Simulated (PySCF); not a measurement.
**One shape, several levels: NO2 (nitrogen dioxide)**

We compute a comparison of 6 runs (UHF/3-21G, U-r2SCAN/cc-pVTZ, U-wB97M-V/cc-pVTZ, USVWN5/cc-pVTZ, UTPSS/cc-pVTZ, USCS-MP2/cc-pVTZ) of NO2 (nitrogen dioxide). Input form: a Python script.

The results are computed with PySCF 2.14.0.

1 further run of the same task is left out (set aside as unsound or not needed).

**Experimental background.**

Nitrogen dioxide is a bent molecule. In the gas phase, a compiled structure gives an N–O bond length of 1.188 ± 0.005 Å and an O–N–O angle of 134.10 ± 0.25° [4].

Its compiled enthalpy of formation from the elements, for the ideal gas at 0 K, is 8.59 ± 0.2 kcal/mol [1]. At 298 K, reference works give 34.23 ± 0.5 kJ/mol [2] and 7.93 kcal/mol [3]. The second of these is about 33 kJ/mol, so the two differ by roughly 1 kJ/mol, more than the uncertainty attached to the first. The molar heat capacity of the gas at constant volume is listed as 6.9 cal/(mol K) at room temperature [8].

The first adiabatic ionisation energy is 9.586 ± 0.002 eV [6] and the electron affinity 2.273 eV [7], both compiled values. The gas-phase proton affinity is tabulated as 591.0 kJ/mol [5]. For the oxygen 1s level, a compilation of gas-phase photoelectron data gives a binding energy of 541.3 eV [11].

The permanent electric dipole moment is listed as 0.316 × 10⁻¹⁸ esu cm, and the mean polarisability volume as 30.2 × 10⁻²⁵ cm³ [9].

In the near infrared, the ν₁+3ν₃ combination band of the main isotopologue, ¹⁶O¹⁴N¹⁶O, is centred at 5984.7 cm⁻¹, a value quoted from earlier work [10]. The same band of ¹⁸O¹⁴N¹⁸O was first observed at 5854 cm⁻¹, with a Fourier-transform spectrometer coupled to an optical cavity that lengthens the absorption path [10]. That measurement was made at room temperature on a gas mixture at a total pressure of 8.2 mbar, prepared by oxygen exchange between NO₂ and H₂¹⁸O [10]. Replacing both oxygen atoms thus lowers the band centre by about 131 cm⁻¹. Because of anharmonicity, both centres lie below the corresponding sums of harmonic wavenumbers.

Sources

[1] a printed reference work, on enthalpies of formation of small gas molecules
[2] a printed reference work, on thermodynamic properties of minerals and nitrogen compounds
[3] a printed reference work, on thermochemical properties of nickel, niobium and nitrogen compounds
[4] a printed reference work, on bond lengths and angles of inorganic molecules
[5] a printed reference work, on gas-phase proton affinities and ionisation energies
[6] a printed reference work, on ionisation energies of gas-phase atoms and small molecules
[7] a printed reference work, on electron affinities and ionization of atoms and molecules
[8] a printed reference work, on kinetic theory and specific heats of gases
[9] a printed reference work, on physical properties of adsorbate gases and vapors
[10] "Experimental observation of the ν1+3ν3 combination bands of 16O14N18O and 18O14N18O in the near infrared spectral region" (2024, doi:10.1016/j.heliyon.2024.e24853)
[11] a printed reference work, on core-level binding energies from photoelectron spectroscopy

This is context; the session makes no direct comparison.

### Step 1. The molecule

NO2 has 3 atoms, charge 0, and is taken as a doublet. As SMILES, `[O]N=O`. One bond was lengthened or shortened from a relaxed shape.

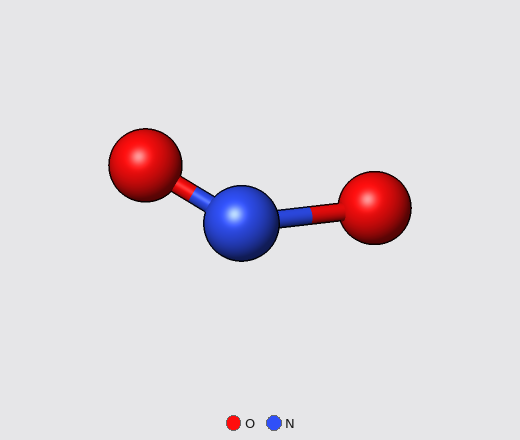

Viewed from a chosen angle; oxygen red, nitrogen blue.

### Step 2. The energy at UHF/3-21G (run 1)

Contents of input.py:

```python
from pyscf import gto

mol = gto.Mole()
mol.atom = '''
O    0.113421  -1.412283  -0.086720
N   -0.361809  -0.339203  -0.233230
O    0.055690   1.091300   0.145270
'''
mol.verbose = 3
mol.max_memory = 1860
mol.spin = 1
mol.basis = '3-21g'
mol.build()

myscf = mol.UHF()
myscf.conv_tol = 1e-10
myscf.kernel()
if not myscf.converged:
    myscf = myscf.newton().run(myscf.mo_coeff, myscf.mo_occ)

etot = myscf.e_tot
print('Final energy', etot)
```

On the command line:

```sh
$ OMP_NUM_THREADS=1 python input.py
```

The program printed:

```text
SCF not converged.
SCF energy = -202.822484937843 after 50 cycles  <S^2> = 0.99912558  2S+1 = 2.2352857
converged SCF energy = -202.826352015569  <S^2> = 1.1589019  2S+1 = 2.3739434
Final energy -202.82635201556866
```

Wall time 1.2 s (1 thread of Arm Neoverse V1, shared host); peak memory 0.12 GiB.

### Step 3. A single-point energy at U-r2SCAN/cc-pVTZ (run 2)

Contents of calc.py:

```python
from pyscf import gto, dft

system = gto.M(
    atom='''
O      0.214335    -2.668828    -0.163877
N     -0.683720    -0.641001    -0.440741
O      0.105239     2.062258     0.274521
''',
    basis='cc-pvtz',
    max_memory=1860,
    verbose=4,
    spin=1,
    unit='bohr',
)

mf = dft.UKS(system)
mf.xc = 'r2scan'
mf.grids.level = 5
mf.conv_tol = 1e-10
mf.kernel()
if not mf.converged:
    mf = mf.newton().run(mf.mo_coeff, mf.mo_occ)

etot = mf.e_tot
print(f'total energy: {etot:.8f} hartree')
```

On the command line:

```sh
$ OMP_NUM_THREADS=1 python calc.py
```

The program printed:

```text
PySCF version 2.14.0

[INPUT] num. atoms = 3
[INPUT] num. electrons = 23
[INPUT] charge = 0
[INPUT] spin (= nelec alpha-beta = 2S) = 1
[INPUT] symmetry False subgroup None
[INPUT] Mole.unit = bohr
[INPUT] Symbol           X                Y                Z      unit          X                Y                Z       unit  Magmom
[INPUT]  1 O      0.113421197503  -1.412282957465  -0.086719973794 AA    0.214335000000  -2.668828000000  -0.163877000000 Bohr   0.0
[INPUT]  2 N     -0.361809042650  -0.339203121377  -0.233230093118 AA   -0.683720000000  -0.641001000000  -0.440741000000 Bohr   0.0
[INPUT]  3 O      0.055690080500   1.091299936637   0.145270257119 AA    0.105239000000   2.062258000000   0.274521000000 Bohr   0.0

[... 44 lines left out ...]
WARN: HOMO -0.251017141403075 >= LUMO -0.251017141403077
[... 66 lines left out ...]
converged SCF energy = -205.008797824516  <S^2> = 0.76471483  2S+1 = 2.0146611
total energy: -205.00879782 hartree
```

It took 48 s on 1 thread of Arm Neoverse V1, shared host; peak memory 0.49 GiB.

Runs 3 to 4 aren't shown in full; the table further down has their settings and results.

### Step 4. The energy at UTPSS/cc-pVTZ (run 5)

Contents of run.py:

```python
from pyscf import gto, dft

mol = gto.M(
    atom='''
O      0.214335    -2.668828    -0.163877
N     -0.683720    -0.641001    -0.440741
O      0.105239     2.062258     0.274521
''',
    spin=1,
    verbose=4,
    max_memory=1860,
    basis='cc-pvtz',
    unit='bohr',
)

calc0 = dft.UKS(mol)
calc0.xc = 'tpss'
calc0.grids.level = 5
calc0.conv_tol = 1e-10
calc0.kernel()
if not calc0.converged:
    calc0 = calc0.newton().run(calc0.mo_coeff, calc0.mo_occ)

etot = calc0.e_tot
print('Final energy', etot)
```

On the command line:

```sh
$ OMP_NUM_THREADS=1 python run.py
```

The program printed:

```text
PySCF version 2.14.0

[INPUT] num. atoms = 3
[INPUT] num. electrons = 23
[INPUT] charge = 0
[INPUT] spin (= nelec alpha-beta = 2S) = 1
[INPUT] symmetry False subgroup None
[INPUT] Mole.unit = bohr
[INPUT] Symbol           X                Y                Z      unit          X                Y                Z       unit  Magmom
[INPUT]  1 O      0.113421197503  -1.412282957465  -0.086719973794 AA    0.214335000000  -2.668828000000  -0.163877000000 Bohr   0.0
[INPUT]  2 N     -0.361809042650  -0.339203121377  -0.233230093118 AA   -0.683720000000  -0.641001000000  -0.440741000000 Bohr   0.0
[INPUT]  3 O      0.055690080500   1.091299936637   0.145270257119 AA    0.105239000000   2.062258000000   0.274521000000 Bohr   0.0

[... 42 lines left out ...]
WARN: HOMO -0.246423353429474 >= LUMO -0.246423353429478
[... 62 lines left out ...]
converged SCF energy = -205.143334477252  <S^2> = 0.75924956  2S+1 = 2.0092283
Final energy -205.14333447725187
```

Wall time 47 s (1 thread of Arm Neoverse V1, shared host); peak memory 0.49 GiB.

### Step 5. A single-point energy at USCS-MP2/cc-pVTZ (run 6)

Contents of run.py:

```python
from pyscf import gto, scf, mp

molecule = gto.M(
    atom=[
    ('O', (0.113421, -1.412283, -0.086720)),
    ('N', (-0.361809, -0.339203, -0.233230)),
    ('O', (0.055690, 1.091300, 0.145270)),
],
    charge=0,
    max_memory=1860,
    verbose=3,
    basis='cc-pvtz',
    spin=1,
)

mf = scf.UHF(molecule)
mf.conv_tol = 1e-10
mf.kernel()
if not mf.converged:
    mf = mf.newton().run(mf.mo_coeff, mf.mo_occ)

pt = mp.MP2(mf, frozen=3).run()
e_final = mf.e_tot + 1.2 * pt.e_corr_os + pt.e_corr_ss / 3
print('Final energy', e_final)
```

On the command line:

```sh
$ OMP_NUM_THREADS=1 python run.py
```

The program printed:

```text
SCF not converged.
SCF energy = -204.043749425998 after 50 cycles  <S^2> = 0.90937927  2S+1 = 2.1534895
converged SCF energy = -204.045680679373  <S^2> = 1.0771004  2S+1 = 2.3039968
E(UMP2) = -204.664107992971  E_corr = -0.618427313598689
E(SCS-UMP2) = -204.646675365918  E_corr = -0.60099468654537
Final energy -204.64667536591813
```

Run time: 10 s. Hardware: 1 thread of Arm Neoverse V1, shared host; peak memory 0.21 GiB.

### Step 6. Overview of the runs

```csv
run,level,integration grid,nlc grid,energy (Eh),dipole moment (D) of the reference,HOMO energy (eV),LUMO energy (eV),wall time
1,UHF/3-21G,–,–,-202.826352,0.68,-12.57,2.02,1.2 s
2,U-r2SCAN/cc-pVTZ,5,–,-205.008798,1.21,-7.87,-5.35,48 s
3,U-wB97M-V/cc-pVTZ,5,1,-205.033102,1.34,-11.30,-2.14,92 s
4,USVWN5/cc-pVTZ,5,–,-203.624178,1.21,-7.45,-6.17,12 s
5,UTPSS/cc-pVTZ,5,–,-205.143334,1.20,-7.53,-5.50,47 s
6,USCS-MP2/cc-pVTZ,–,–,-204.646675,1.01,-12.92,1.68,10 s
```

### Step 7. Outcome

```
                                                         quantity          value
                                              run 6: total energy  -204.64668 Eh
                      run 6: dipole moment (Hartree–Fock density)         1.01 D
run 6: HOMO energy (Hartree–Fock orbitals) (highest over α and β)      -12.92 eV
 run 6: LUMO energy (Hartree–Fock orbitals) (lowest over α and β)        1.68 eV
               run 6: correlation energy (3 core orbitals frozen)     -601.0 mEh
                         run 6: ⟨S²⟩ of the reference determinant          1.077
```

In words: Over runs 1, 2, 3, 4, 5 the dipole moment (its size) runs from 0.68 D (UHF/3-21G) to 1.34 D (U-wB97M-V/cc-pVTZ). The two ends differ in method and basis. Totals of different functionals can't be ranked against each other. Spin contamination of the reference: run 1 ⟨S²⟩ = 1.16, run 6 ⟨S²⟩ = 1.08. All runs together took 3.5 min, the longest 92 s.
